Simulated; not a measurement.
# BrF: the potential curve near its minimum, part 3 of 3

The task, for BrF: the potential curve near its minimum.

Gaussian bases. Earlier steps stand in the parts before.

### Step 41. Bond length 1.6132 Å, CCSD(T)/def2-QZVPP

Contents of input.yaml:

```yaml
crystal:
  periodic: [false, false, false]
  atoms:
    - { symbol: F, position_ang: [0.0, 0.0, 0.0] }
    - { symbol: Br, position_ang: [0.0, 0.0, 1.6132] }
basis:
  gaussian: { orbitals: def2-QZVPP.json }
correlation:
  method: ccsd_t
```

Run with:

```sh
$ dft run input.yaml --threads 2 --pin off --max-ram 5120MiB --backend cpu --events-out ev --progress --plain --runs-dir out
```

The program printed, shortened:

```text
Warning: RAYON_NUM_THREADS=2 ignored (pool sized by the plan → 2); use --threads N
[...]
Functional definition: HF
[...]
957 factors; integrals over basis functions are off by at most 9.9e-4 eV
[...]
mean field -72705.42333517 eV, -2671.8750260616 hartree, gradient 2.4e-6 eV, S^2 0.000000; 0 other end points of the search recorded, 0 dependent functions left out
10 core orbitals not correlated: weight in the atoms' cores, before any rotation towards them, 1.000 or more for the frozen orbitals, at most 0.000 for the correlated occupied ones
reference -72705.42333517 eV, -2671.8750260616 hartree; 12, 12 occupied and 124, 124 virtual orbitals, 957 factors
second order -23.52897197 eV of doubles, -0.00000000 eV of singles
cycle   1  -22.63817483 eV  change    8.9e-1 eV  update   7.9e-2
[...]
cycle   9  -23.07257334 eV  change   -8.2e-6 eV  update   6.5e-6
perturbative correction -0.59142914 eV, -0.0217346202 hartree
Total energy: -72729.08733765 eV, -2672.7446621127 hartree
```

It took 6.3 s on 2 threads of Arm Neoverse V1, shared host; peak memory 0.6 GiB.

### Step 42. Bond length 1.6746 Å, CCSD(T)/def2-QZVPP

input.yaml: that of step 41 with these lines changed.

```diff
@@ -4,3 +4,3 @@
     - { symbol: F, position_ang: [0.0, 0.0, 0.0] }
-    - { symbol: Br, position_ang: [0.0, 0.0, 1.6132] }
+    - { symbol: Br, position_ang: [0.0, 0.0, 1.6746] }
 basis:
```

Run with:

```sh
$ dft run input.yaml --threads 2 --pin off --max-ram 5120MiB --backend cpu --events-out ev --progress --plain --runs-dir out
```

The program printed, shortened:

```text
Warning: RAYON_NUM_THREADS=2 ignored (pool sized by the plan → 2); use --threads N
[...]
[... 1 set-up line as earlier in the session ...]
[...]
959 factors; integrals over basis functions are off by at most 8.3e-4 eV
[...]
mean field -72705.59736204 eV, -2671.8814214312 hartree, gradient 2.3e-6 eV, S^2 0.000000; 0 other end points of the search recorded, 0 dependent functions left out
10 core orbitals not correlated: weight in the atoms' cores, before any rotation towards them, 1.000 or more for the frozen orbitals, at most 0.000 for the correlated occupied ones
reference -72705.59736204 eV, -2671.8814214312 hartree; 12, 12 occupied and 124, 124 virtual orbitals, 959 factors
second order -23.59993724 eV of doubles, -0.00000000 eV of singles
cycle   1  -22.67672333 eV  change    9.2e-1 eV  update   8.3e-2
[...]
cycle   9  -23.13113636 eV  change   -9.7e-6 eV  update   8.0e-6
perturbative correction -0.60942115 eV, -0.0223958142 hartree
Total energy: -72729.33791956 eV, -2672.7538708278 hartree
```

Wall time 6.3 s (2 threads of Arm Neoverse V1, shared host); peak memory 0.6 GiB.

### Step 43. Bond length 1.7184 Å, CCSD(T)/def2-QZVPP

input.yaml: that of step 42 with these lines changed.

```diff
@@ -4,3 +4,3 @@
     - { symbol: F, position_ang: [0.0, 0.0, 0.0] }
-    - { symbol: Br, position_ang: [0.0, 0.0, 1.6746] }
+    - { symbol: Br, position_ang: [0.0, 0.0, 1.7184] }
 basis:
```

Run with:

```sh
$ dft run input.yaml --threads 2 --pin off --max-ram 5120MiB --backend cpu --events-out ev --progress --plain --runs-dir out
```

The program printed, shortened:

```text
Warning: RAYON_NUM_THREADS=2 ignored (pool sized by the plan → 2); use --threads N
[...]
[... 1 set-up line as earlier in the session ...]
[...]
959 factors; integrals over basis functions are off by at most 1.0e-3 eV
[...]
mean field -72705.62250820 eV, -2671.8823455353 hartree, gradient 2.0e-6 eV, S^2 0.000000; 0 other end points of the search recorded, 0 dependent functions left out
10 core orbitals not correlated: weight in the atoms' cores, before any rotation towards them, 1.000 or more for the frozen orbitals, at most 0.000 for the correlated occupied ones
reference -72705.62250820 eV, -2671.8823455353 hartree; 12, 12 occupied and 124, 124 virtual orbitals, 959 factors
second order -23.65150090 eV of doubles, -0.00000000 eV of singles
cycle   1  -22.70421542 eV  change    9.5e-1 eV  update   8.6e-2
[...]
cycle   9  -23.17415242 eV  change   -1.0e-5 eV  update   9.2e-6
perturbative correction -0.62296024 eV, -0.0228933665 hartree
Total energy: -72729.41962086 eV, -2672.7568732953 hartree
```

It took 6.8 s on 2 threads of Arm Neoverse V1, shared host; peak memory 0.6 GiB.

### Step 44. Bond length 1.7535 Å, CCSD(T)/def2-QZVPP

input.yaml: that of step 43 with these lines changed.

```diff
@@ -4,3 +4,3 @@
     - { symbol: F, position_ang: [0.0, 0.0, 0.0] }
-    - { symbol: Br, position_ang: [0.0, 0.0, 1.7184] }
+    - { symbol: Br, position_ang: [0.0, 0.0, 1.7535] }
 basis:
```

Run with:

```sh
$ dft run input.yaml --threads 2 --pin off --max-ram 5120MiB --backend cpu --events-out ev --progress --plain --runs-dir out
```

The program printed, shortened:

```text
Warning: RAYON_NUM_THREADS=2 ignored (pool sized by the plan → 2); use --threads N
[...]
[... 1 set-up line as earlier in the session ...]
[...]
959 factors; integrals over basis functions are off by at most 1.2e-3 eV
[...]
mean field -72705.59597838 eV, -2671.8813705826 hartree, gradient 1.6e-6 eV, S^2 0.000000; 0 other end points of the search recorded, 0 dependent functions left out
10 core orbitals not correlated: weight in the atoms' cores, before any rotation towards them, 1.000 or more for the frozen orbitals, at most 0.000 for the correlated occupied ones
reference -72705.59597838 eV, -2671.8813705826 hartree; 12, 12 occupied and 124, 124 virtual orbitals, 959 factors
second order -23.69341710 eV of doubles, -0.00000000 eV of singles
cycle   1  -22.72627108 eV  change    9.7e-1 eV  update   8.8e-2
[...]
cycle   9  -23.20944500 eV  change   -1.1e-5 eV  update   1.0e-5
perturbative correction -0.63428254 eV, -0.0233094534 hartree
Total energy: -72729.43970592 eV, -2672.7576114077 hartree
```

It took 6.8 s on 2 threads of Arm Neoverse V1, shared host; peak memory 0.6 GiB.

### Step 45. Bond length 1.7974 Å, CCSD(T)/def2-QZVPP

input.yaml: that of step 44 with these lines changed.

```diff
@@ -4,3 +4,3 @@
     - { symbol: F, position_ang: [0.0, 0.0, 0.0] }
-    - { symbol: Br, position_ang: [0.0, 0.0, 1.7535] }
+    - { symbol: Br, position_ang: [0.0, 0.0, 1.7974] }
 basis:
```

Run with:

```sh
$ dft run input.yaml --threads 2 --pin off --max-ram 5120MiB --backend cpu --events-out ev --progress --plain --runs-dir out
```

The program printed, shortened:

```text
Warning: RAYON_NUM_THREADS=2 ignored (pool sized by the plan → 2); use --threads N
[...]
[... 1 set-up line as earlier in the session ...]
[...]
959 factors; integrals over basis functions are off by at most 1.1e-3 eV
[...]
mean field -72705.51565429 eV, -2671.8784187267 hartree, gradient 1.1e-6 eV, S^2 0.000000; 0 other end points of the search recorded, 0 dependent functions left out
10 core orbitals not correlated: weight in the atoms' cores, before any rotation towards them, 1.000 or more for the frozen orbitals, at most 0.000 for the correlated occupied ones
reference -72705.51565429 eV, -2671.8784187267 hartree; 12, 12 occupied and 124, 124 virtual orbitals, 959 factors
second order -23.74662726 eV of doubles, -0.00000000 eV of singles
cycle   1  -22.75390931 eV  change    9.9e-1 eV  update   9.2e-2
[...]
cycle   9  -23.25470279 eV  change   -1.2e-5 eV  update   1.2e-5
perturbative correction -0.64910303 eV, -0.0238540966 hartree
Total energy: -72729.41946011 eV, -2672.7568673881 hartree
```

Wall time 6.3 s (2 threads of Arm Neoverse V1, shared host); peak memory 0.6 GiB.

### Step 46. Bond length 1.85 Å, CCSD(T)/def2-QZVPP

input.yaml: that of step 45 with these lines changed.

```diff
@@ -4,3 +4,3 @@
     - { symbol: F, position_ang: [0.0, 0.0, 0.0] }
-    - { symbol: Br, position_ang: [0.0, 0.0, 1.7974] }
+    - { symbol: Br, position_ang: [0.0, 0.0, 1.85] }
 basis:
```

Run with:

```sh
$ dft run input.yaml --threads 2 --pin off --max-ram 5120MiB --backend cpu --events-out ev --progress --plain --runs-dir out
```

The program printed, shortened:

```text
Warning: RAYON_NUM_THREADS=2 ignored (pool sized by the plan → 2); use --threads N
[...]
[... 1 set-up line as earlier in the session ...]
[...]
960 factors; integrals over basis functions are off by at most 6.3e-4 eV
[...]
mean field -72705.36494348 eV, -2671.8728802064 hartree, gradient 1.5e-6 eV, S^2 0.000000; 0 other end points of the search recorded, 0 dependent functions left out
10 core orbitals not correlated: weight in the atoms' cores, before any rotation towards them, 1.000 or more for the frozen orbitals, at most 0.000 for the correlated occupied ones
reference -72705.36494348 eV, -2671.8728802064 hartree; 12, 12 occupied and 124, 124 virtual orbitals, 960 factors
second order -23.81157979 eV of doubles, -0.00000000 eV of singles
cycle   1  -22.78710306 eV  change     1.0e0 eV  update   9.6e-2
[...]
cycle   9  -23.31068031 eV  change   -1.2e-5 eV  update   1.5e-5
perturbative correction -0.66795163 eV, -0.0245467697 hartree
Total energy: -72729.34357541 eV, -2672.7540786768 hartree
```

Wall time 6.9 s (2 threads of Arm Neoverse V1, shared host); peak memory 0.6 GiB.

### Step 47. Bond length 1.9113 Å, CCSD(T)/def2-QZVPP

input.yaml: that of step 46 with these lines changed.

```diff
@@ -4,3 +4,3 @@
     - { symbol: F, position_ang: [0.0, 0.0, 0.0] }
-    - { symbol: Br, position_ang: [0.0, 0.0, 1.85] }
+    - { symbol: Br, position_ang: [0.0, 0.0, 1.9113] }
 basis:
```

Run with:

```sh
$ dft run input.yaml --threads 2 --pin off --max-ram 5120MiB --backend cpu --events-out ev --progress --plain --runs-dir out
```

The program printed, shortened:

```text
Warning: RAYON_NUM_THREADS=2 ignored (pool sized by the plan → 2); use --threads N
[...]
[... 1 set-up line as earlier in the session ...]
[...]
960 factors; integrals over basis functions are off by at most 5.9e-4 eV
[...]
mean field -72705.13369046 eV, -2671.8643818149 hartree, gradient 1.5e-6 eV, S^2 0.000000; 2 other end points of the search recorded, 0 dependent functions left out; unrestricted orbitals would lower it
10 core orbitals not correlated: weight in the atoms' cores, before any rotation towards them, 1.000 or more for the frozen orbitals, at most 0.000 for the correlated occupied ones
reference -72705.13369046 eV, -2671.8643818149 hartree; 12, 12 occupied and 124, 124 virtual orbitals, 960 factors
second order -23.88897019 eV of doubles, -0.00000000 eV of singles
cycle   1  -22.82581852 eV  change     1.1e0 eV  update   1.0e-1
[...]
cycle   9  -23.37848584 eV  change   -1.4e-5 eV  update   1.9e-5
perturbative correction -0.69166723 eV, -0.0254183020 hartree
Total energy: -72729.20384354 eV, -2672.7489436251 hartree
```

Wall time 8.9 s (2 threads of Arm Neoverse V1, shared host); peak memory 0.6 GiB.

### Step 48. Bond length 1.999 Å, CCSD(T)/def2-QZVPP

input.yaml: that of step 47 with these lines changed.

```diff
@@ -4,3 +4,3 @@
     - { symbol: F, position_ang: [0.0, 0.0, 0.0] }
-    - { symbol: Br, position_ang: [0.0, 0.0, 1.9113] }
+    - { symbol: Br, position_ang: [0.0, 0.0, 1.999] }
 basis:
```

Run with:

```sh
$ dft run input.yaml --threads 2 --pin off --max-ram 5120MiB --backend cpu --events-out ev --progress --plain --runs-dir out
```

The program printed, shortened:

```text
Warning: RAYON_NUM_THREADS=2 ignored (pool sized by the plan → 2); use --threads N
[...]
[... 1 set-up line as earlier in the session ...]
[...]
959 factors; integrals over basis functions are off by at most 6.4e-4 eV
[...]
mean field -72704.73397556 eV, -2671.8496925631 hartree, gradient 1.5e-6 eV, S^2 0.000000; 3 other end points of the search recorded, 0 dependent functions left out; unrestricted orbitals would lower it
10 core orbitals not correlated: weight in the atoms' cores, before any rotation towards them, 1.000 or more for the frozen orbitals, at most 0.000 for the correlated occupied ones
reference -72704.73397556 eV, -2671.8496925631 hartree; 12, 12 occupied and 124, 124 virtual orbitals, 959 factors
second order -24.00289954 eV of doubles, -0.00000000 eV of singles
cycle   1  -22.88087036 eV  change     1.1e0 eV  update   1.1e-1
[...]
cycle   9  -23.48055393 eV  change   -1.7e-5 eV  update   2.7e-5
perturbative correction -0.72957635 eV, -0.0268114364 hartree
Total energy: -72728.94410584 eV, -2672.7393984406 hartree
```

It took 8.7 s on 2 threads of Arm Neoverse V1, shared host; peak memory 0.6 GiB.

### Step 49. Geometries side by side

```csv
level,F1–Br2 (Å),rotational constants (MHz),dipole (D),CPU time
PBE0-D4/def2-TZVPP,1.7535,10734,1.36,7.7 s
```

Constants are for the commonest isotopes at the equilibrium geometry; times are CPU times of the relaxations.

### Step 50. All points

Energy above each level's lowest point, in eV:

```csv
bond length (Å),PBE0-D4/def2-QZVPP,PBE-D4/def2-QZVPP,r2SCAN-D4/def2-QZVPP,B3LYP-D4/def2-QZVPP,CCSD(T)/def2-QZVPP
1.5431,0.8848,1.0866,0.9596,1.0073,0.9016
1.6132,0.3388,0.4748,0.3899,0.4193,0.3524
1.6746,0.0925,0.1722,0.1216,0.1371,0.1018
1.7184,0.0153,0.0558,0.0284,0.0349,0.0201
1.7535,0.0000,0.0097,0.0000,0.0000,0.0000
1.7974,0.0280,0.0000,0.0116,0.0042,0.0202
1.85,0.1162,0.0443,0.0801,0.0648,0.0961
1.9113,0.2751,0.1537,0.2162,0.1931,0.2359
1.999,0.5725,0.3836,0.4815,0.4496,0.4956
```

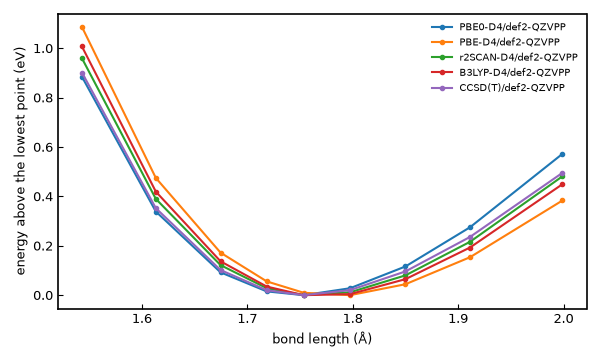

The curves; lines join the points.

From a polynomial through each level's points:

```csv
level,re (Å),ωe (cm⁻¹),CPU time of the points
PBE0-D4/def2-QZVPP,1.7507,703,27 s
PBE-D4/def2-QZVPP,1.7841,651,17 s
r2SCAN-D4/def2-QZVPP,1.7646,678,34 s
B3LYP-D4/def2-QZVPP,1.7713,671,21 s
CCSD(T)/def2-QZVPP,1.7564,680,2 min
```

### Step 51. Outcome

What follows sums up all 3 parts.

```
                    quantity     value
F1–Br2 at PBE0-D4/def2-TZVPP   1.754 Å
      re, CCSD(T)/def2-QZVPP  1.7564 Å
      ωe, CCSD(T)/def2-QZVPP  680 cm⁻¹
```

In words: Against the measured dipole moment of BrF, 1.422 D (Liu, Meijer, Perez-Rios, Phys. Chem. Chem. Phys. 22 (2020) 24191), the calculated 1.36 D is off by -4.0 %. That is PBE0-D4/def2-TZVPP. The minimum moves by 0.033 Å and the harmonic frequency by 53 cm⁻¹ across the levels.
